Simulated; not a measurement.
# CH2F2: harmonic frequencies at the relaxed geometry, by script

At which frequencies does CH2F2 vibrate? Wanted for CH2F2: harmonic frequencies at the relaxed geometry. SMILES: FCF.

Program: the Python package of the program. Level of theory: B3LYP/def2-SVP. These are calculated values, not measurements.

**Measured values to compare with.**

Difluoromethane is a near-prolate asymmetric top, and its rotational constants are A = 1.639, B = 0.354 and C = 0.309 cm⁻¹ [4]. Compiled values of the gas-phase electric dipole moment are 1.97 D [8], 1.978 D [9] and 6.54 × 10⁻³⁰ C m [7]; the last is an older value and, once converted, slightly below the other two.

Three ground-state vibrational wavenumbers come from an older compilation: 1508 cm⁻¹ for the CH₂ deformation ν₂, 1079 cm⁻¹ for the C–F stretch ν₃ and 532 cm⁻¹ for the CF₂ deformation ν₄ [12]. The ν₃ value is unusual, since this fundamental is normally placed near 1110 cm⁻¹.

The standard enthalpy of formation of the gas is given as −452.2 kJ/mol [5] and −452.3 kJ/mol [6]. An older compiled value, −106.3 kcal/mol [2], is less negative by about 7 kJ/mol. The atomization enthalpy of 420.1 kcal/mol [2] probably rests on that older value and would then be slightly too low. A static calculation leaves out the zero-point energy, roughly 20 kcal/mol, and so gives a larger atomization energy than the measured enthalpy.

The first ionisation energy is 12.71 eV [10]. Dissociative photoionization to CHF₂⁺ and a hydrogen atom has a 0 K onset of 13.060 ± 0.015 eV [1]. The C 1s binding energy, from X-ray photoelectron spectroscopy of the gas, is 296.4 ± 0.2 eV [3].

In the vacuum-ultraviolet absorption spectrum, the first band is centred on 9.28 eV, a value quoted from earlier work that compared absorption with fluorescence [11]. The second band, recorded with synchrotron radiation on commercial gas at room temperature, is most intense at 10.285 eV, above its apparent onset; it is assigned to a Rydberg state with n = 3, whereas the first band is described as largely valence in character [11]. In a reanalysed earlier spectrum, a peak at 11.732 eV is assigned, with the help of a calculation, to the 3¹B₁ valence state, which accounts for some of the peaks in the third band but not for its whole range [11]. The most intense band of the spectrum, also from earlier data, is about 2 eV wide with a broad maximum near 15.7 eV; it overlaps the band before it and is held to contain both valence and Rydberg states, so the maximum is not the energy of a single transition [11].

Sources

[1] a printed reference work, on dissociative photoionization thermochemistry of fluorinated ethenes
[2] a printed reference work, on atomization energies and formation heats of organic molecules
[3] a printed reference work, on core-level binding energies of small gas molecules
[4] a printed reference work, on rotational constants, vibrational frequencies and rotation barriers of molecules
[5] a printed reference work, on standard thermodynamic properties of carbon compounds
[6] a printed reference work, on standard thermodynamic properties of chemical substances
[7] a printed reference work, on molecular polarisabilities and hyperpolarisabilities of small molecules
[8] a printed reference work, on gas-phase electric dipole moments of small molecules
[9] a printed reference work, on electric dipole moments of small molecules
[10] a printed reference work, on gas-phase proton affinities and ionisation energies
[11] "The valence and Rydberg states of difluoromethane: A combined experimental vacuum ultraviolet spectrum absorption and theoretical study by ab initio configuration interaction and density functional computations" (2023, arXiv:2307.13354)
[12] a printed reference work, on photoelectron spectra of fluoromethanes and halogenated ethane

Compared below:

From a printed reference work (data compilation), for the gas of CH2F2: rotational constant 0.309 cm⁻¹.

The runs below try to reproduce these values; the comparison stands at the end.

**1. Starting point**

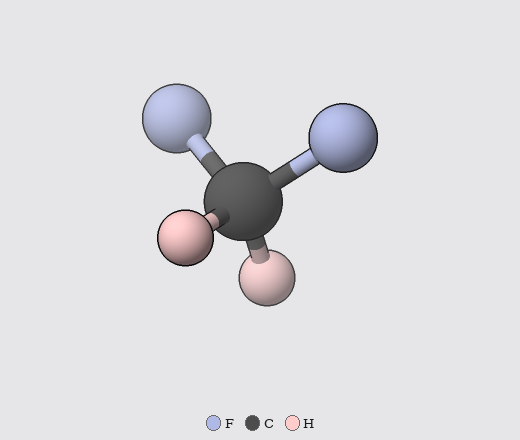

The starting structure, viewed from a chosen angle; fluorine light blue, carbon dark grey, hydrogen pink.

The script holds or builds the structure itself.

**2. The script**

File ch2f2.py:

```python
"""Vibrations of CH2F2."""

import warnings

import dft as az
import numpy as np
from rdkit import Chem
from rdkit.Chem import AllChem

BASIS = "def2-SVP"
XC = "B3LYP"

warnings.simplefilter("ignore", az.DeckWarning)

# start geometry from RDKit
rd = Chem.AddHs(Chem.MolFromSmiles("FCF"))
AllChem.EmbedMolecule(rd, randomSeed=742)
AllChem.UFFOptimizeMolecule(rd)
system = az.Crystal.molecule()
for atom, xyz in zip(rd.GetAtoms(), rd.GetConformer().GetPositions()):
    system = system.atom(atom.GetSymbol(), xyz.round(5).tolist())

calculation = system.calculation().basis(gaussian=BASIS).functional(XC)
symbols = [site.symbol for site in system.cartesian_sites]
start = np.array([site.position_ang for site in system.cartesian_sites], dtype=float)
r = calculation.relax(force_tolerance=0.003, max_steps=100).run(threads=1).report
end = np.array(r["positions_ang"])

print("bond        before    after (A)")
for i, j in [(0, 1), (1, 2), (1, 3), (1, 4)]:
    d0, d1 = (np.linalg.norm(xyz[i] - xyz[j]) for xyz in (start, end))
    print(f"{symbols[i]}{i}-{symbols[j]}{j}".ljust(10), f"{d0:8.4f} {d1:8.4f}")

# frequencies need a stationary point, so they are taken at the relaxed geometry
minimum = az.Crystal.molecule()
for symbol, xyz in zip(symbols, end):
    minimum = minimum.atom(symbol, xyz.tolist())
vibrating = minimum.calculation()
vibrating = vibrating.basis(gaussian=BASIS)
vibrating = vibrating.functional(XC).phonons(temperatures=(200, 600, 100))
vib = vibrating.run(threads=1).report["vibrations"]
sums = vib["harmonic_sums"]
modes = [m["omega_inv_cm"] for m in sums["modes_at_gamma"] if m["rigid_motion"] == "no"]
print("frequencies (1/cm):", " ".join(f"{w:.0f}" for w in modes))
print("imaginary modes:", sum(w < 0 for w in modes), " zero-point energy:", round(sums["zero_point_energy_ev"], 4), "eV")
print("T (K)   F_vib (eV)   S_vib (meV/K)   C_vib (meV/K)")
for row in zip(sums["temperatures_k"], sums["vibrational_free_energy_ev"], vib["entropy_ev_per_k"], vib["heat_capacity_ev_per_k"]):
    print(f"{row[0]:6.1f} {row[1]:11.4f} {1000 * row[2]:13.4f} {1000 * row[3]:15.4f}")
```

**3. What the engine is handed**

The engine receives this input (first run):

```yaml
crystal:
  periodic: [false, false, false]
  atoms:
    - { symbol: F, position_ang: [-1.12038, -0.74061, -0.09242] }
    - { symbol: C, position_ang: [-0.00062, 0.06206, 0.00992] }
    - { symbol: F, position_ang: [1.13493, -0.71046, -0.13949] }
    - { symbol: H, position_ang: [-0.02754, 0.83722, -0.78328] }
    - { symbol: H, position_ang: [0.01361, 0.55179, 1.00527] }
basis:
  gaussian:
    orbitals: def2-SVP
hamiltonian:
  xc: b3lyp
relax:
  f_tol: 0.003
  max_steps: 100
```

**4. The run**

On the command line:

```sh
> python ch2f2.py
```

The program printed:

```text
bond        before    after (A)
F0-C1        1.3815   1.3523
C1-F2        1.3815   1.3523
C1-H3        1.1094   1.1052
C1-H4        1.1094   1.1052
frequencies (1/cm): 536 1137 1142 1184 1269 1478 1519 3026 3096
imaginary modes: 0  zero-point energy: 0.892 eV
T (K)   F_vib (eV)   S_vib (meV/K)   C_vib (meV/K)
 200.0      0.8916        0.0098          0.0339
 300.0      0.8895        0.0344          0.0966
 400.0      0.8842        0.0732          0.1787
 500.0      0.8746        0.1219          0.2593
 600.0      0.8597        0.1756          0.3295
```

Run time: 11 s. Hardware: 1 thread of Arm Neoverse V2, shared host; peak memory 0.23 GiB.

**5. Inputs of later runs**

The engine's inputs for the other runs:

Run 2, against run 1:

```diff
@@ -4,5 +4,5 @@
-    - { symbol: F, position_ang: [-1.12038, -0.74061, -0.09242] }
-    - { symbol: C, position_ang: [-0.00062, 0.06206, 0.00992] }
-    - { symbol: F, position_ang: [1.13493, -0.71046, -0.13949] }
-    - { symbol: H, position_ang: [-0.02754, 0.83722, -0.78328] }
-    - { symbol: H, position_ang: [0.01361, 0.55179, 1.00527] }
+    - { symbol: F, position_ang: [-1.0952540784954055, -0.7234494812572951, -0.09025957906841799] }
+    - { symbol: C, position_ang: [-0.0006443548939971439, 0.06424270736202187, 0.010269028992710691] }
+    - { symbol: F, position_ang: [1.1094717572133697, -0.6939806521588409, -0.13627451668118448] }
+    - { symbol: H, position_ang: [-0.02756525257758131, 0.8207204816818965, -0.7949897234986667] }
+    - { symbol: H, position_ang: [0.013991928753613969, 0.5324669443722178, 1.0112547902555586] }
@@ -14,3 +14,5 @@
-relax:
-  f_tol: 0.003
-  max_steps: 100
+phonons:
+  temperatures:
+    t_min: 200.0
+    t_max: 600.0
+    t_step: 100.0
```

**6. Run by run**

One row for each of the 2 runs:

```csv
run,kind of run,energy from run 2 (eV),SCF cycles in all,CPU time (s)
1,relaxation,0.0000,52,4.6
2,phonons,0.0000,78,6.1
```

**7. Path of the relaxation of run 1**

Relaxation path:

| step | E - E(step 1) (eV) | largest force component (eV/Å) |
| --- | --- | --- |
| 1 | 0.0000 | 1.0687 |
| 2 | -0.0389 | 0.5030 |
| 3 | -0.0445 | 0.0760 |
| 4 | -0.0446 | 0.0151 |
| 5 | -0.0446 | 0.0005 |

Step 1 is the start.

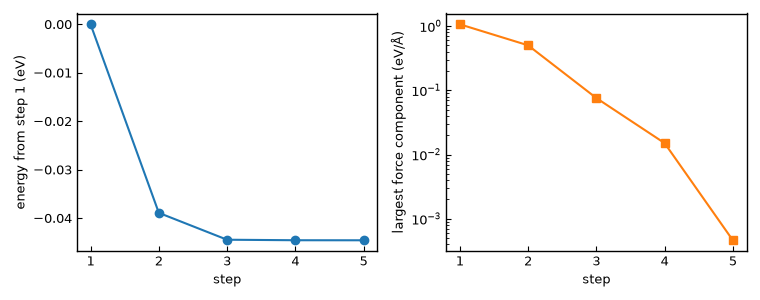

Energy and largest force along the relaxation.

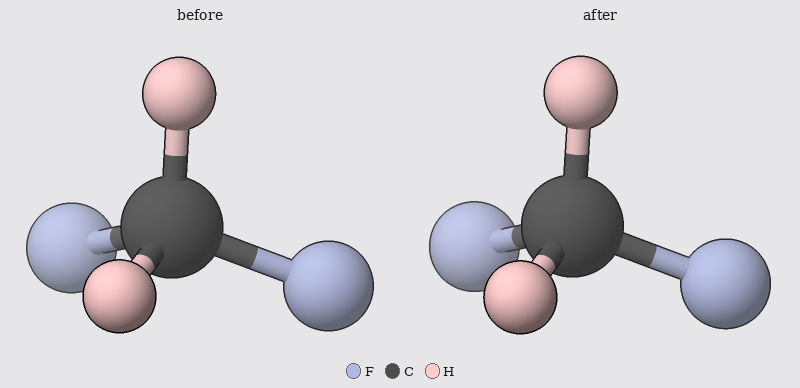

Before and after, at one scale. The change is too small to see at this scale.

Before: Bond lengths: F1–C2 1.382 Å, C2–F3 1.382 Å, C2–H4 1.109 Å, C2–H5 1.109 Å. Angles: F1–C2–F3 109.5°, F1–C2–H4 109.5°, F1–C2–H5 109.5°, F3–C2–H4 109.5°, F3–C2–H5 109.5°, H4–C2–H5 109.5°.

After: Bond lengths: F1–C2 1.352 Å, C2–F3 1.352 Å, C2–H4 1.105 Å, C2–H5 1.105 Å. Angles: F1–C2–F3 109.3°, F1–C2–H4 109.0°, F1–C2–H5 109.0°, F3–C2–H4 109.0°, F3–C2–H5 109.0°, H4–C2–H5 111.7°.

**8. Harmonic frequencies**

Frequencies (cm⁻¹; negative: imaginary): 536, 1137, 1142, 1184, 1269, 1478, 1519, 3026, 3096.

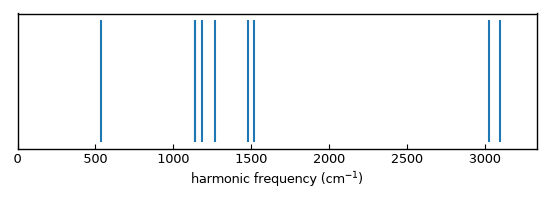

The harmonic frequencies as lines of equal height (no intensities).

**9. Summary of results**

| quantity | value |
| --- | --- |
| runs compared | 2 |
| moves of the relaxation of run 1 | 4 |
| energy gained in run 1 | 0.045 eV |
| last largest force component of run 1 | 0.0005 eV/Å |
| highest frequency | 3096 cm⁻¹ |
| imaginary modes | 0 |
| zero-point energy | 0.892 eV |

**Reading.** The relaxed geometry gives a rotational constant C of 0.30846 cm⁻¹ for the commonest isotopes; measured is 0.309 cm⁻¹ (a printed reference work (data compilation)), a miss of -0.2 %. Measured constants hold zero-point motion. Run 1: The relaxation took 4 moves; the largest shift is 0.031 Å. All frequencies are real, so the geometry is a minimum. Harmonic values run a few per cent above measured fundamentals as a rule. The frequencies are harmonic and unscaled, in a modest basis. b3lyp holds the VWN-RPA fit, as in Gaussian; the form of ORCA and Turbomole is b3lyp5.
